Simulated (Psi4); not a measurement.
# CH3F (fluoromethane) at PBE0/aug-cc-pVTZ (density fitting, sweep point 2)

What is the energy change on altering one bond length of CH3F (fluoromethane) at PBE0/aug-cc-pVTZ (density fitting, sweep point 2)? 

Program for the calculation: Psi4 1.11.

**What is known from experiment.**

The species is fluoromethane, a symmetric top of C₃ᵥ symmetry, and most of the values are compiled ones from reference works. The compiled geometry has a C–F bond of 1.383 Å, a C–H bond of 1.100 Å and an H–C–H angle of 110.6° [6]; a rounded C–F length of 139 pm is also tabulated [10]. Hard X-ray diffraction on the fluid near and above its critical point gave a C–F distance of 1.416 ± 0.008 Å, independent of density [9]. This distance, called an equilibrium one in the source, comes from a Debye-equation fit with a separate displacement parameter [9]. It exceeds the compiled 1.383 Å by 0.033 Å, about four times its stated uncertainty, and is unusually long for this molecule, so it is a poor reference for the free-molecule geometry. The rotational constant B, perpendicular to the symmetry axis, is 25536.12 MHz [8]. An older microwave value of 0.851204 cm⁻¹ [7] is about 0.07% lower on conversion; the former is preferred because it matches the well-established ground-state constant.

The C–F stretch ν₃ of the isolated monomer lies at 1048.6 cm⁻¹ in the infrared [13]. An older compiled value puts the CH₃ deformation ν₂ at 1468 cm⁻¹ [14], but this figure is closer to the degenerate deformation ν₅, which lies slightly above ν₂, so the assignment is doubtful. The electric dipole moment is given as 6.19 × 10⁻³⁰ C m [1], 1.85 D [2] and 1.858 D [3], which agree to within 0.01 D. The mean static polarisability, from the dielectric constant, is 3.30 × 10⁻⁴⁰ C² m² J⁻¹ [1].

Photoelectron spectroscopy gives an adiabatic ionisation energy of 12.54 eV and a vertical one of 13.05 eV for the 2e orbital [4]; another compilation has 12.47 eV for the first ionisation energy [5]. The vertical value is the one to set beside a calculation at the fixed geometry of the neutral molecule. Core-level binding energies from X-ray photoelectron spectroscopy are 293.6 ± 0.2 eV for C 1s and 692.4 ± 0.2 eV for F 1s [11]. The proton affinity is 598.9 kJ/mol [12], and the C–F bond strength, for dissociation into CH₃ and F, is 460 kJ/mol [10]. Relative to a static calculation, anharmonicity lowers the C–F stretch by roughly 20–30 cm⁻¹, zero-point energy lowers the bond strength by roughly 25 kJ/mol, and the dielectric polarisability includes a positive vibrational part beyond the electronic one.

The compiled ¹H NMR shifts of the methyl protons are 4.26 ppm [18], 4.3 ppm [17] and 4.5 ppm [16], and the geminal ²J(H–H) coupling is −9.6 Hz [15]; these are suited only to coarse comparison.

Sources

[1] a printed reference work, on molecular polarisabilities and hyperpolarisabilities of small molecules
[2] a printed reference work, on gas-phase electric dipole moments of small molecules
[3] a printed reference work, on permittivity and dipole moments of gases
[4] a printed reference work, on ionization energies of small gas-phase molecules
[5] a printed reference work, on gas-phase proton affinities and ionisation energies
[6] a printed reference work, on calculated and experimental geometries of small molecules
[7] a printed reference work, on microwave rotational spectroscopy of symmetric top molecules
[8] a printed reference work, on rotational energy levels of symmetric rotor molecules
[9] "The structure of fluid trifluoromethane and methylfluoride" (2000, arXiv:cond-mat/0006157)
[10] a printed reference work, on naming, properties and preparation of alkyl halides
[11] a printed reference work, on core-level binding energies of small gas molecules
[12] a printed reference work, on gas-phase proton affinities of small molecules
[13] a printed reference work, on infrared predissociation spectroscopy of size-selected molecular clusters
[14] a printed reference work, on photoelectron spectra of fluoromethanes and halogenated ethane
[15] a printed reference work, on geminal proton coupling constants in NMR spectroscopy
[16] a printed reference work, on proton NMR chemical shifts of organic groups
[17] a printed reference work, on proton NMR shifts, units and azeotrope tables
[18] a printed reference work, on proton NMR chemical shifts and substituent effects

The runs below aren't set against these values.

## Step 1: Starting point

CH3F: 5 atoms, total charge 0, spin state singlet. SMILES: `CF`. The coordinates come from a PBE0-D4/def2-TZVP relaxation.

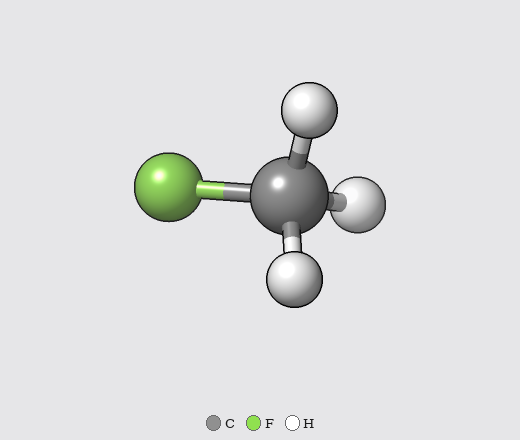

Viewed from a chosen angle; carbon grey, fluorine green, hydrogen white.

## Step 2: A single-point energy at PBE0/aug-cc-pVTZ (density fitting, sweep point 2)

Input file calc.inp:

```
memory 1600 mb

molecule {
  0 1
  C     -0.050700     0.032900     0.007800
  F      1.094100    -0.710500    -0.168600
  H     -0.918700    -0.626900    -0.058000
  H     -0.104800     0.796000    -0.772000
  H     -0.019800     0.508500     0.990700
  units angstrom
  symmetry c1
}

set {
  basis                aug-cc-pVTZ
  reference            rks
  puream               true
  scf_type             df
  dft_radial_points    99
  dft_spherical_points 590
}

result, w = energy("pbe0", return_wfn=True)
print_variables()
```

Started as:

```sh
$ psi4 -n 1 calc.inp calc.out
```

calc.out (excerpt; [...] marks lines left out):

```text
[...]
  Running in c1 symmetry.
[...]
  Nuclear repulsion =   37.451250055602642
[...]
  Multiplicity = 1
[...]
  Nalpha       = 9
  Nbeta        = 9
[...]
    Number of basis functions: 161
[...]
   @DF-RKS iter   1:  -139.53969979085718   -3.75745e-01   3.04727e-03 DIIS/ADIIS
[...]
   @DF-RKS iter   7:  -139.65060506419957   -2.07409e-08   1.41037e-07 DIIS
[...]
    Orbital Energies [Eh]
    ---------------------
    Doubly Occupied:
       1A    -24.760083     2A    -10.294876     3A     -1.229011
       4A     -0.724116     5A     -0.509481     6A     -0.502137
       7A     -0.502121     8A     -0.363126     9A     -0.363114
[...]
  @DF-RKS Final Energy:  -139.65060506419957
   => Energetics <=
    Nuclear Repulsion Energy =             37.4512500556026424
    One-Electron Energy =                -266.5989503140623924
    Two-Electron Energy =                 102.2737118309692050
    DFT Exchange-Correlation Energy =     -12.7766166367090488
    Empirical Dispersion Energy =           0.0000000000000000
    VV10 Nonlocal Energy =                  0.0000000000000000
    Total Energy =                       -139.6506050641995671
[...]
 Multipole Moments:
 ------------------------------------------------------------------------------------
     Multipole            Electronic (a.u.)      Nuclear  (a.u.)        Total (a.u.)
 ------------------------------------------------------------------------------------
 L = 1.  Multiply by 2.5417464519 to convert [e a0] to [Debye]
 Dipole X            :          2.4779773           -3.0609235           -0.5829462
 Dipole Y            :         -1.6093011            1.9878344            0.3785333
 Dipole Z            :         -0.3818074            0.4716312            0.0898238
 Magnitude           :                                                    0.7008438
[...]
```

It took 24 s on 1 thread of AMD EPYC 7R43 (Zen 3), shared host; peak memory 0.92 GiB.

## Step 3: The distorted shape

Input file input.inp:

```
memory 1.6 GB

molecule mol {
  C     -0.066149    -0.204885    -0.483619
  F      1.078651    -0.948285    -0.660019
  H     -0.934149    -0.864685    -0.549419
  H     -0.120249     0.558215    -1.263419
  H     -0.019800     0.508500     0.990700
  units angstrom
  symmetry c1
}

set {
  basis aug-cc-pVTZ
  puream true
  scf_type df
  dft_radial_points 99
  dft_spherical_points 590
}

E = energy("pbe0")
print_variables()
```

Started as:

```sh
$ psi4 -i input.inp -o input.out -n 1
```

input.out (excerpt; [...] marks lines left out):

```text
[...]
  Running in c1 symmetry.
[...]
  Nuclear repulsion =   35.934594313606276
[...]
  Multiplicity = 1
[...]
  Nalpha       = 9
  Nbeta        = 9
[...]
    Number of basis functions: 161
[...]
   @DF-RKS iter   1:  -139.44734599360072   -4.17027e-01   3.03999e-03 ADIIS/DIIS
[...]
   @DF-RKS iter   7:  -139.57537569176412   -2.12100e-07   4.21561e-07 DIIS
[...]
    Orbital Energies [Eh]
    ---------------------
    Doubly Occupied:
       1A    -24.779046     2A    -10.341044     3A     -1.243942
       4A     -0.712012     5A     -0.521524     6A     -0.514119
       7A     -0.475443     8A     -0.375115     9A     -0.324023
[...]
  @DF-RKS Final Energy:  -139.57537569176412
   => Energetics <=
    Nuclear Repulsion Energy =             35.9345943136062758
    One-Electron Energy =                -263.4146056493942183
    Two-Electron Energy =                 100.5721422563460408
    DFT Exchange-Correlation Energy =     -12.6675066123222138
    Empirical Dispersion Energy =           0.0000000000000000
    VV10 Nonlocal Energy =                  0.0000000000000000
    Total Energy =                       -139.5753756917641226
[...]
 Multipole Moments:
 ------------------------------------------------------------------------------------
     Multipole            Electronic (a.u.)      Nuclear  (a.u.)        Total (a.u.)
 ------------------------------------------------------------------------------------
 L = 1.  Multiply by 2.5417464519 to convert [e a0] to [Debye]
 Dipole X            :          2.5094019           -3.0472959           -0.5378940
 Dipole Y            :         -1.9527171            2.1975852            0.2448681
 Dipole Z            :         -1.0303193            0.9051133           -0.1252060
 Magnitude           :                                                    0.6041249
[...]
```

Wall time 19 s (1 thread of AMD EPYC 7R43 (Zen 3), shared host); peak memory 0.92 GiB.

## Step 4: Results

At PBE0/aug-cc-pVTZ (density fitting, sweep point 2):

| quantity | value |
| --- | --- |
| first shape: total energy | -139.65061 Eh |
| first shape: dipole moment | 1.78 D |
| first shape: HOMO energy | -9.88 eV |
| first shape: LUMO energy | 0.01 eV |
| first shape: HOMO–LUMO gap | 9.89 eV |
| distorted shape: total energy | -139.57538 Eh |
| distorted shape: dipole moment | 1.54 D |
| distorted shape: HOMO energy | -8.82 eV |
| distorted shape: LUMO energy | -0.79 eV |
| distorted shape: HOMO–LUMO gap | 8.03 eV |
| energy change with the C1–H5 bond stretched from 1.092 to 1.639 Å | 2.047 eV |

With the C1–H5 bond stretched from 1.092 to 1.639 Å the energy rises by 2.05 eV (47 kcal/mol).
